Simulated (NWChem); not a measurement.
# One shape, several levels: C3H5N (SMILES CCC#N)

Aim: a comparison of 5 runs (PBE/def2-SVP, SVWN5/6-31G, B3LYP/6-31G*, MP2/def2-SVPD) of C3H5N. 

The calculation is run with NWChem 7.3.0.

**What is known from experiment.**

Ethyl cyanide is an asymmetric top close to the prolate limit [1]. For the parent isotopologue in its ground vibrational state, rotational spectroscopy gives A = 27663.68206 ± 0.00052 MHz, B = 4714.187784 ± 0.000080 MHz and C = 4235.085063 ± 0.000074 MHz, quoted from earlier work [1].

Three species carrying two ¹³C atoms were measured by submillimetre spectroscopy on enriched gas at room temperature and about 10 Pa [1]. Their ground-state constants A, B and C, rounded to 0.001 MHz, are:

- CH₃¹³CH₂¹³CN: 27021.859, 4673.124 and 4186.642 MHz [1]
- ¹³CH₃CH₂¹³CN: 27314.275, 4572.984 and 4112.859 MHz [1]
- ¹³CH₃¹³CH₂CN: 26713.800, 4584.330 and 4107.934 MHz [1]

The standard deviations for these three species are below 0.0003 MHz for A and below 0.00004 MHz for B and C [1]. All four sets refer to Watson's S reduction in the Iʳ representation [1]. Relative to the parent, A falls by 349.407 MHz in ¹³CH₃CH₂¹³CN and by 949.882 MHz in ¹³CH₃¹³CH₂CN; such differences test a computed geometry with much of the vibrational contribution cancelled.

The constants themselves are averages over zero-point motion. They generally lie below those of the static equilibrium structure, by roughly 1 % or less, which is still far more than the experimental uncertainty.

The dipole moment of the parent species has components of 3.816 ± 0.003 D along the a inertial axis and 1.235 ± 0.001 D along the b axis, both quoted from earlier work [1]. The large moment is attributed to the cyano group [1]. A compiled total moment of 4.02 D [3] agrees with the vector sum of these components to about 0.01 D.

The compiled standard enthalpy of formation of the gas is 51.7 kJ/mol [2]. For breaking the CH₃–CH₂CN bond, a compiled enthalpy at 298 K is 336.4 ± 4.2 kJ/mol [4]; this is an older value, and later work is somewhat higher. Loss of zero-point energy on dissociation, only partly offset by thermal terms, places the bond enthalpy roughly 30 kJ/mol below the purely electronic dissociation energy.

Sources

[1] "Spectroscopic study and astronomical detection of doubly 13C-substituted ethyl cyanide" (2016, arXiv:1604.03256)
[2] a printed reference work, on standard thermodynamic properties of chemical substances
[3] a printed reference work, on electric dipole moments of carbon-containing molecules
[4] a printed reference work, on bond dissociation energies of polyatomic molecules

The runs below aren't set against these values.

### 1 Starting point

C3H5N has 9 atoms, charge 0, and is taken as a singlet. SMILES: `CCC#N`. Geometry: relaxed at PBE0-D4/def2-TZVP.

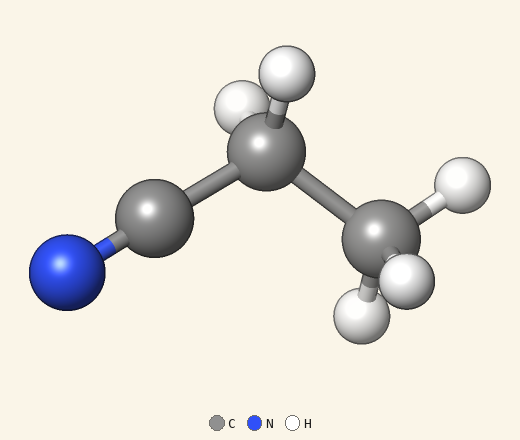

Viewed from a chosen angle; carbon grey, nitrogen blue, hydrogen white.

### 2 Energy and forces at PBE/def2-SVP (run 1)

Input file c3h5n.nw:

```
echo
start c3h5n
memory 2200 mb
charge 0

geometry noautosym nocenter noautoz
  C       -0.406530       0.827960      -0.438170
  C       -0.117130      -0.318420       0.526230
  C        0.980750      -1.159530       0.075140
  N        1.850440      -1.812720      -0.296990
  H       -0.677880       0.448780      -1.424000
  H       -1.233850       1.430130      -0.060230
  H        0.466080       1.472300      -0.550620
  H       -0.999220      -0.953050       0.650040
  H        0.137320       0.064530       1.518590
end

basis spherical bse
  * library def2-SVP
end

dft
  xc xpbe96 cpbe96
  grid xfine
  convergence energy 1e-08
  maxiter 100
  mulliken
  print low
end

task dft gradient
```

The run is started by

```console
$ nwchem c3h5n.nw > c3h5n.out
```

The log of the run:

```text
[...]
 d= 0,ls=0.0,diis     1   -171.6205110052 -2.75D+02  2.24D-02  6.90D-01     2.5
[...]
 d= 0,ls=0.0,diis    11   -171.7096485048 -1.58D-09  2.28D-07  6.55D-10    22.7
         Total DFT energy =     -171.709648504785
      One electron energy =     -434.863807337650
           Coulomb energy =      184.538824057573
    Exchange-Corr. energy =      -24.741051842580
 Nuclear repulsion energy =      103.356386617872
[...]
      Total Density - Mulliken Population Analysis
     ---------------------------------------------
    Atom       Charge   Shell Charges
 -----------   ------   -------------------------------------------------------
    1 C    6     6.05   1.98  0.91  0.14  2.14  0.86  0.03
    2 C    6     5.98   1.98  0.93 -0.02  2.16  0.89  0.04
    3 C    6     6.28   1.98  0.96  0.22  2.06  1.01  0.04
    4 N    7     6.96   1.99  1.09  0.47  2.23  1.14  0.03
    5 H    1     0.95   0.74  0.19  0.02
    6 H    1     0.96   0.74  0.20  0.02
    7 H    1     0.95   0.74  0.19  0.02
    8 H    1     0.94   0.74  0.18  0.02
    9 H    1     0.94   0.74  0.18  0.02
[...]
                         DFT ENERGY GRADIENTS
    atom               coordinates                        gradient
                 x          y          z           x          y          z
   1 C      -0.768230   1.564618  -0.828021    0.000041   0.003444  -0.004088
   2 C      -0.221344  -0.601727   0.994431   -0.003847  -0.001426   0.006714
   3 C       1.853349  -2.191194   0.141994    0.033515  -0.023981  -0.015759
   4 N       3.496825  -3.425544  -0.561230   -0.039522   0.029549   0.017086
   5 H      -1.281007   0.848071  -2.690970    0.002893   0.003307   0.010194
   6 H      -2.331638   2.702554  -0.113818    0.008276  -0.006517  -0.003200
   7 H       0.880763   2.782244  -1.040521   -0.008547  -0.006932   0.001457
   8 H      -1.888252  -1.801003   1.228397    0.009110   0.006214  -0.001990
   9 H       0.259497   0.121944   2.869719   -0.001919  -0.003659  -0.010415
 Task  times  cpu:       26.4s     wall:       26.4s
[...]
```

It took 27 s on 1 thread of AMD EPYC 9R45 (Zen 5), shared host; peak memory 0.14 GiB.

### 3 Energy and forces at SVWN5/6-31G (run 2)

Input file a.nw:

```
start a
memory total 2200 mb

geometry noautosym nocenter noautoz
  C    -0.406530    0.827960   -0.438170
  C    -0.117130   -0.318420    0.526230
  C     0.980750   -1.159530    0.075140
  N     1.850440   -1.812720   -0.296990
  H    -0.677880    0.448780   -1.424000
  H    -1.233850    1.430130   -0.060230
  H     0.466080    1.472300   -0.550620
  H    -0.999220   -0.953050    0.650040
  H     0.137320    0.064530    1.518590
end

basis spherical bse
  * library 6-31G
end

dft
  xc slater vwn_5
  mult 1
  grid xfine
  convergence energy 1e-08
  iterations 100
  mulliken
  print medium
end

task dft gradient
```

The run is started by

```console
$ nwchem a.nw > a.out
```

The log of the run:

```text
[...]
          Wavefunction type:  closed shell.
          No. of atoms     :     9
          No. of electrons :    30
[...]
          Charge           :     0
          Spin multiplicity:     1
[...]
          AO basis - number of functions:    46
[...]
              XC Information
              --------------
                        Slater Exchange Functional  1.000 local
                      VWN V Correlation Functional  1.000 local
[...]
 d= 0,ls=0.0,diis     1   -170.3465711791 -2.74D+02  5.10D-02  1.01D+00     0.9
[...]
 d= 0,ls=0.0,diis    11   -170.4570889767 -8.71D-09  9.35D-07  3.33D-09     5.6
         Total DFT energy =     -170.457088976680
      One electron energy =     -434.878158771124
           Coulomb energy =      184.472047256358
    Exchange-Corr. energy =      -23.407364079785
 Nuclear repulsion energy =      103.356386617872
[...]
      Total Density - Mulliken Population Analysis
     ---------------------------------------------
    Atom       Charge   Shell Charges
 -----------   ------   -------------------------------------------------------
    1 C    6     6.50   2.00  0.66  2.17  0.67  1.01
    2 C    6     6.39   2.00  0.66  2.17  0.63  0.94
    3 C    6     5.91   2.00  0.72  2.08  0.34  0.78
    4 N    7     7.21   2.00  0.85  2.28  0.94  1.14
    5 H    1     0.81   0.51  0.30
    6 H    1     0.82   0.51  0.31
    7 H    1     0.81   0.51  0.30
    8 H    1     0.78   0.50  0.28
    9 H    1     0.78   0.50  0.28
[...]
  wavefunction    = closed shell
                         DFT ENERGY GRADIENTS
    atom               coordinates                        gradient
                 x          y          z           x          y          z
   1 C      -0.768230   1.564618  -0.828021   -0.000896   0.006224  -0.006117
   2 C      -0.221344  -0.601727   0.994431   -0.010346   0.002783   0.010288
   3 C       1.853349  -2.191194   0.141994    0.053627  -0.040535  -0.022673
   4 N       3.496825  -3.425544  -0.561230   -0.052003   0.038971   0.022370
   5 H      -1.281007   0.848071  -2.690970    0.002246   0.002882   0.008030
   6 H      -2.331638   2.702554  -0.113818    0.006546  -0.005134  -0.002554
   7 H       0.880763   2.782244  -1.040521   -0.006946  -0.005346   0.001009
   8 H      -1.888252  -1.801003   1.228397    0.008564   0.004266  -0.001603
   9 H       0.259497   0.121944   2.869719   -0.000792  -0.004110  -0.008750
[...]
```

It took 7.8 s on 1 thread of AMD EPYC 9R45 (Zen 5), shared host; peak memory 0.14 GiB.

### 4 Energy and gradient at B3LYP/6-31G(d) (spherical functions) (run 3)

Input file struct.nw:

```
echo
START struct
TITLE "C3H5N"
memory 2200 mb

GEOMETRY units angstroms noautosym nocenter noautoz
   C     -0.406530     0.827960    -0.438170
   C     -0.117130    -0.318420     0.526230
   C      0.980750    -1.159530     0.075140
   N      1.850440    -1.812720    -0.296990
   H     -0.677880     0.448780    -1.424000
   H     -1.233850     1.430130    -0.060230
   H      0.466080     1.472300    -0.550620
   H     -0.999220    -0.953050     0.650040
   H      0.137320     0.064530     1.518590
END

BASIS spherical bse
   * library 6-31G*
END

DFT
   xc b3lyp
   grid xfine
   convergence energy 1e-08
   maxiter 100
   mulliken
   print medium
END

TASK dft gradient
```

The run is started by

```console
$ nwchem struct.nw > struct.out
```

The log of the run:

```text
[...]
          Wavefunction type:  closed shell.
          No. of atoms     :     9
          No. of electrons :    30
[...]
          Charge           :     0
          Spin multiplicity:     1
[...]
          AO basis - number of functions:    66
[...]
              XC Information
              --------------
                         B3LYP Method XC Potential
                     Hartree-Fock (Exact) Exchange  0.200
                        Slater Exchange Functional  0.800 local
                    Becke 1988 Exchange Functional  0.720 non-local
              Lee-Yang-Parr Correlation Functional  0.810
                  VWN I RPA Correlation Functional  0.190 local
[...]
 d= 0,ls=0.0,diis     1   -171.9673928208 -2.75D+02  2.47D-02  7.21D-01     2.1
[...]
 d= 0,ls=0.0,diis    10   -172.0640106006 -7.29D-09  2.87D-07  5.94D-10    17.2
         Total DFT energy =     -172.064010600614
      One electron energy =     -435.091846866238
           Coulomb energy =      184.702331673442
    Exchange-Corr. energy =      -25.030882025690
 Nuclear repulsion energy =      103.356386617872
[...]
  wavefunction    = closed shell
                         DFT ENERGY GRADIENTS
    atom               coordinates                        gradient
                 x          y          z           x          y          z
   1 C      -0.768230   1.564618  -0.828021    0.001230  -0.003470   0.002456
   2 C      -0.221344  -0.601727   0.994431    0.002108   0.001360  -0.004342
   3 C       1.853349  -2.191194   0.141994    0.014146  -0.010500  -0.006224
   4 N       3.496825  -3.425544  -0.561230   -0.020988   0.015824   0.008928
   5 H      -1.281007   0.848071  -2.690970    0.000726   0.000537   0.002245
   6 H      -2.331638   2.702554  -0.113818    0.001864  -0.001585  -0.000581
   7 H       0.880763   2.782244  -1.040521   -0.001723  -0.001659   0.000372
   8 H      -1.888252  -1.801003   1.228397    0.002346   0.000666  -0.000643
   9 H       0.259497   0.121944   2.869719    0.000290  -0.001174  -0.002211
[...]
```

It took 22 s on 1 thread of AMD EPYC 9R45 (Zen 5), shared host; peak memory 0.14 GiB.

Run 4 isn't shown in full; the table further down has it.

### 5 Energy and gradient at MP2/def2-SVPD (run 5)

Input file work.nw:

```
start work
title "C3H5N"
memory total 2200 mb

geometry units angstrom noautosym nocenter noautoz
 C       -0.406530       0.827960      -0.438170
 C       -0.117130      -0.318420       0.526230
 C        0.980750      -1.159530       0.075140
 N        1.850440      -1.812720      -0.296990
 H       -0.677880       0.448780      -1.424000
 H       -1.233850       1.430130      -0.060230
 H        0.466080       1.472300      -0.550620
 H       -0.999220      -0.953050       0.650040
 H        0.137320       0.064530       1.518590
end

basis "ao basis" spherical bse
 * library def2-SVPD
end

scf
 thresh 1e-08
 maxiter 80
 print medium
end

mp2
 freeze core 4
 tight
end

task mp2 gradient
```

The run is started by

```console
$ nwchem work.nw > work.out
```

The log of the run:

```text
[...]
  functions       =   120
[...]
  wavefunction    = RHF
[...]
         Total SCF energy =   -170.838189059330
      One-electron energy =   -434.147054066077
      Two-electron energy =    159.952478388874
 Nuclear repulsion energy =    103.356386617872
        Time for solution =     25.9s
[...]
          Total MP2 energy          -171.426134771130
[...]
                         mp2 ENERGY GRADIENTS
    atom               coordinates                        gradient
                 x          y          z           x          y          z
   1 C      -0.768230   1.564618  -0.828021    0.000190   0.000292  -0.000590
   2 C      -0.221344  -0.601727   0.994431    0.003303  -0.002369  -0.001538
   3 C       1.853349  -2.191194   0.141994    0.042879  -0.032027  -0.018575
   4 N       3.496825  -3.425544  -0.561230   -0.050366   0.037715   0.021700
   5 H      -1.281007   0.848071  -2.690970    0.001301   0.001796   0.004259
   6 H      -2.331638   2.702554  -0.113818    0.003559  -0.002771  -0.001411
   7 H       0.880763   2.782244  -1.040521   -0.003866  -0.002831   0.000310
   8 H      -1.888252  -1.801003   1.228397    0.003683   0.002052  -0.000411
   9 H       0.259497   0.121944   2.869719   -0.000683  -0.001855  -0.003744
[...]
```

Run time: 60 s. Hardware: 1 thread of AMD EPYC 9R45 (Zen 5), shared host; peak memory 0.51 GiB.

### 6 The series

| run | level | Cartesian functions | integration grid | energy (Eh) | largest force (eV/Å) | wall time |
| --- | --- | --- | --- | --- | --- | --- |
| 1 | PBE/def2-SVP | no | xfine | -171.709649 | 2.685 | 27 s |
| 2 | SVWN5/6-31G | no | xfine | -170.457089 | 3.648 | 7.8 s |
| 3 | B3LYP/6-31G* (spherical functions) | no | xfine | -172.064011 | 1.427 | 22 s |
| 4 | B3LYP/6-31G* (Cartesian functions) | yes | xfine | -172.068122 | 1.444 | 24 s |
| 5 | MP2/def2-SVPD | no | – | -171.426135 | 3.423 | 60 s |

### 7 Summary of results

```
                                                      quantity          value
                                           run 5: total energy  -171.42613 Eh
run 5: dipole moment (of the density that the program reports)         3.98 D
                    run 5: HOMO energy (Hartree–Fock orbitals)      -12.55 eV
                    run 5: LUMO energy (Hartree–Fock orbitals)        2.34 eV
                  run 5: HOMO–LUMO gap (Hartree–Fock orbitals)       14.89 eV
            run 5: correlation energy (4 core orbitals frozen)     -587.9 mEh
                               run 5: largest force on an atom     3.423 eV/Å
```

In words: Over runs 2, 3, 4, 5 the dipole moment (its size) runs from 3.88 D (B3LYP/6-31G*) to 3.98 D (MP2/def2-SVPD). The two ends differ in method and basis. Over runs 2, 3, 4 the HOMO–LUMO gap runs from 7.85 eV (SVWN5/6-31G) to 9.79 eV (B3LYP/6-31G*). Totals of different functionals can't be ranked against each other. All runs together took 2.3 min, the longest 60 s.
